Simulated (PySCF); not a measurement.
**InCl (SMILES [Cl][In]): BHLYP/def2-TZVPPD (core potential)**

What is the vertical singlet–triplet gap of InCl at BHLYP/def2-TZVPPD (core potential)? Input form: a Python script.

The calculation is run with PySCF 2.14.0.

3 further runs of the same task are left out: 1 that didn't finish, 2 set aside as unsound or not needed.

**What is known from experiment.**

These values, all taken from reference works, describe free InCl in the gas phase, not solid indium(I) chloride. In the ¹Σ ground state the bond length is 2.4012 Å [4]. Microwave spectroscopy gives Bₑ = 0.1090580 cm⁻¹ for ¹¹⁵In³⁵Cl in the X ¹Σ⁺ state [3], which corresponds to the same bond length. The harmonic wavenumber ωₑ of that state, from electronic band spectra, is 317.4 cm⁻¹ [3], to be compared with a computed harmonic value. In the excited A ³Π₀⁺ state the bond is shorter and stiffer: band spectra give rₑ = 2.333 Å, Bₑ = 0.1155 cm⁻¹ and ωₑ = 340.3 cm⁻¹ [3].

The dissociation energy D₀ of ¹¹⁵In³⁵Cl is given as 428 kJ/mol [1] and, from thermochemical data with spectroscopic evidence, as 4.44 eV [3], which is the same energy in other units. Another compilation gives 435 kJ/mol for the bond strength [2]. The difference of 7 kJ/mol is smaller than the effect of spin-orbit coupling, which lowers the separated atoms, chiefly indium, more than the molecule. A calculation that omits it overestimates the dissociation energy by roughly 20 kJ/mol (0.2 eV), before any other error.

The first ionisation energy is listed as 9.51 eV, a value that its source marks as less certain [6], while photoelectron spectroscopy gives a vertical value of 9.75 eV [3]. The latter is the one to set beside an energy difference computed at the geometry of the neutral molecule. In the ultraviolet, molecular absorption spectrometry uses a wavelength of 267.2 nm [5].

Microwave spectroscopy gives nuclear quadrupole coupling constants e²Qq of −657 MHz at indium and −13.7 MHz at chlorine [7]. A second compilation lists 657.48 MHz for ¹¹⁵In [8], which matches the microwave result in magnitude but not in sign, and is best read as a magnitude. The chlorine coupling is far weaker than in a free chlorine atom, as expected for a strongly ionic bond.

Sources

[1] a printed reference work, on Group 13 diatomic hydrides and halides
[2] a printed reference work, on melting points, boiling points and bond dissociation energies
[3] a printed reference work, on spectroscopic constants of diatomic indium halides
[4] a printed reference work, on bond properties of heteronuclear diatomic molecules
[5] a printed reference work, on molecular absorption spectrometry of diatomic metal halides
[6] a printed reference work, on gas-phase ionization energies and ion thermochemistry of chlorine compounds
[7] a printed reference work, on nuclear quadrupole coupling in group III compounds
[8] a printed reference work, on nuclear quadrupole resonance data for metal compounds

This is context; the session makes no direct comparison.

## 1. The molecule

InCl has 2 atoms, charge 0, and is taken as a singlet. SMILES: `[Cl][In]`. The shape is that of a PBE0-D4/def2-TZVP optimisation.

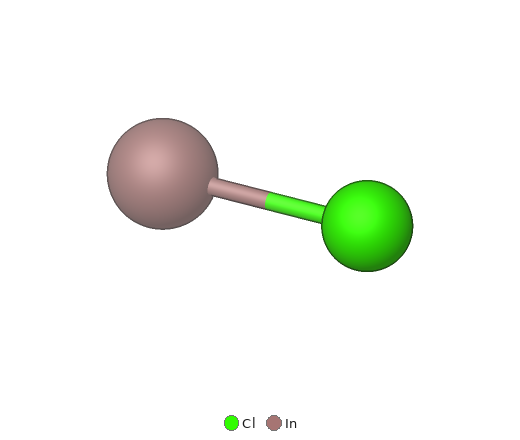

The structure, seen from a chosen angle (chlorine green, indium brown).

## 2. The energy at BHLYP/def2-TZVPPD (core potential)

mol.xyz reads:

```xyz
2
ClIn
Cl     0.000000     0.000000    -0.013930
In     0.000000     0.000000     2.399590
```

job.py reads:

```python
# InCl
from pyscf import gto, dft

mol = gto.Mole()
mol.atom = 'mol.xyz'
mol.basis = 'def2-tzvppd'
mol.verbose = 4
mol.spin = 0
mol.max_memory = 1860
mol.ecp = {'In': 'def2-svp'}
mol.build()

calc0 = dft.RKS(mol, xc='bhandhlyp')
calc0.grids.level = 5
calc0.conv_tol = 1e-10
calc0.kernel()
if not calc0.converged:
    calc0 = calc0.newton().run(calc0.mo_coeff, calc0.mo_occ)

energy = calc0.e_tot
print('Final energy', energy)
```

Run with:

```bash
$ OMP_NUM_THREADS=1 python job.py
```

Output:

```text
PySCF version 2.14.0

[INPUT] num. atoms = 2
[INPUT] num. electrons = 38
[INPUT] charge = 0
[INPUT] spin (= nelec alpha-beta = 2S) = 0
[INPUT] symmetry False subgroup None
[INPUT] Mole.unit = angstrom
[INPUT] Symbol           X                Y                Z      unit          X                Y                Z       unit  Magmom
[INPUT]  1 Cl     0.000000000000   0.000000000000  -0.013930000000 AA    0.000000000000   0.000000000000  -0.026323884915 Bohr   0.0
[INPUT]  2 In     0.000000000000   0.000000000000   2.399590000000 AA    0.000000000000   0.000000000000   4.534567911245 Bohr   0.0

nuclear repulsion = 78.274165657811
number of shells = 35
number of NR pGTOs = 169
number of NR cGTOs = 107
basis = def2-tzvppd
ecp = {'In': 'def2-svp'}

******** <class 'pyscf.dft.rks.RKS'> ********
method = RKS
initial guess = minao
damping factor = 0
level_shift factor = 0
DIIS = <class 'pyscf.scf.diis.CDIIS'>
diis_start_cycle = 1
diis_space = 8
diis_damp = 0
SCF conv_tol = 1e-10
SCF conv_tol_grad = None
SCF max_cycles = 50
direct_scf = True
direct_scf_tol = 1e-13
XC library pyscf.dft.libxc version 7.0.0
    S. Lehtola, C. Steigemann, M. J.T. Oliveira, and M. A.L. Marques.,  SoftwareX 7, 1–5 (2018)
XC functionals = bhandhlyp
    Defined through Gaussian implementation.
radial grids:
    Treutler-Ahlrichs [JCP 102, 346 (1995); DOI:10.1063/1.469408] (M4) radial grids

becke partition: Becke, JCP 88, 2547 (1988); DOI:10.1063/1.454033
pruning grids: <function nwchem_prune>
grids dens level: 5
symmetrized grids: False
atomic radii adjust function: <function treutler_atomic_radii_adjust>
small_rho_cutoff = 0
Set gradient conv threshold to 1e-05
Initial guess from minao.
tot grids = 90376
init E= -617.41854657492
  HOMO = -0.651382927333648  LUMO = -0.433066880074897  gap/eV = 5.94068
cycle= 1 E= -649.868259958187  delta_E= -32.4  |g|= 1.66  |ddm|= 44.6
  HOMO = -0.187390226310659  LUMO = 0.0169132175147767  gap/eV = 5.55938
cycle= 2 E= -650.026740388488  delta_E= -0.158  |g|= 1.54  |ddm|= 6.64
  HOMO = -0.285609419000067  LUMO = -0.0385817372043566  gap/eV = 6.72197
cycle= 3 E= -650.356175800493  delta_E= -0.329  |g|= 0.0484  |ddm|= 2.07
  HOMO = -0.301371708933554  LUMO = -0.044424950125143  gap/eV = 6.99188
cycle= 4 E= -650.35644145602  delta_E= -0.000266  |g|= 0.0368  |ddm|= 0.107
  HOMO = -0.299688073440089  LUMO = -0.0453581766234524  gap/eV = 6.92067
cycle= 5 E= -650.356699744536  delta_E= -0.000258  |g|= 0.00343  |ddm|= 0.0304
  HOMO = -0.299872122022411  LUMO = -0.0453206825153748  gap/eV = 6.92670
cycle= 6 E= -650.356702396914  delta_E= -2.65e-06  |g|= 0.00142  |ddm|= 0.00665
  HOMO = -0.299898646742189  LUMO = -0.045385732968692  gap/eV = 6.92565
cycle= 7 E= -650.356702927417  delta_E= -5.31e-07  |g|= 0.000307  |ddm|= 0.00307
  HOMO = -0.299927507461359  LUMO = -0.0454026381402847  gap/eV = 6.92597
cycle= 8 E= -650.356702946535  delta_E= -1.91e-08  |g|= 8.64e-05  |ddm|= 0.000367
  HOMO = -0.299921589087224  LUMO = -0.0453985223723179  gap/eV = 6.92593
cycle= 9 E= -650.356702948273  delta_E= -1.74e-09  |g|= 1.19e-05  |ddm|= 0.000144
  HOMO = -0.299920155995863  LUMO = -0.0453977819178179  gap/eV = 6.92591
cycle= 10 E= -650.356702948347  delta_E= -7.39e-11  |g|= 1.75e-06  |ddm|= 3.64e-05
  HOMO = -0.299920428682225  LUMO = -0.0453979567988943  gap/eV = 6.92591
Extra cycle  E= -650.356702948347  delta_E= 2.27e-13  |g|= 1.18e-06  |ddm|= 3.5e-06
converged SCF energy = -650.356702948347
Final energy -650.356702948347
```

Wall time 8.1 s (1 thread of Arm Neoverse V2, shared host); peak memory 0.52 GiB.

## 3. The triplet

job.py reads:

```python
from pyscf import gto, dft

mol = gto.M(
    atom='''
Cl   0.000000   0.000000  -0.013930
In   0.000000   0.000000   2.399590
''',
    ecp={'In': 'def2-svp'},
    spin=2,
    max_memory=1860,
    basis='def2-tzvppd',
    verbose=3,
)

myscf = dft.UKS(mol)
myscf.xc = 'bhandhlyp'
myscf.grids.level = 5
myscf.conv_tol = 1e-10
myscf.kernel()
if not myscf.converged:
    myscf = myscf.newton().run(myscf.mo_coeff, myscf.mo_occ)

etot = myscf.e_tot
print('Final energy', etot)
```

Run with:

```bash
$ OMP_NUM_THREADS=1 python job.py
```

Output:

```text
WARN: HOMO -0.433066880074667 >= LUMO -0.651382927333734

WARN: HOMO -0.0160351465398434 >= LUMO -0.104361017220795

WARN: HOMO -0.139274347828879 >= LUMO -0.227835342184476

WARN: HOMO -0.188898489492871 >= LUMO -0.194230839750915

WARN: HOMO -0.179150421175326 >= LUMO -0.181546414877431

converged SCF energy = -650.228618002717  <S^2> = 2.0077693  2S+1 = 3.005175
Final energy -650.2286180027174
```

It took 18 s on 1 thread of Arm Neoverse V2, shared host; peak memory 0.54 GiB.

## 4. Outcome

At BHLYP/def2-TZVPPD (core potential):

| quantity | value |
| --- | --- |
| singlet: total energy | -650.35670 Eh |
| singlet: dipole moment | 3.68 D |
| singlet: HOMO energy | -8.16 eV |
| singlet: LUMO energy | -1.24 eV |
| singlet: HOMO–LUMO gap | 6.93 eV |
| triplet: total energy | -650.22862 Eh |
| triplet: dipole moment | 2.57 D |
| triplet: HOMO energy (highest over α and β) | -4.80 eV |
| triplet: LUMO energy (lowest over α and β) | -4.75 eV |
| triplet: ⟨S²⟩ | 2.008 |
| vertical energy of the triplet above the singlet | 3.485 eV |

What this shows: At this shape the triplet lies 3.49 eV (80 kcal/mol) above the singlet.
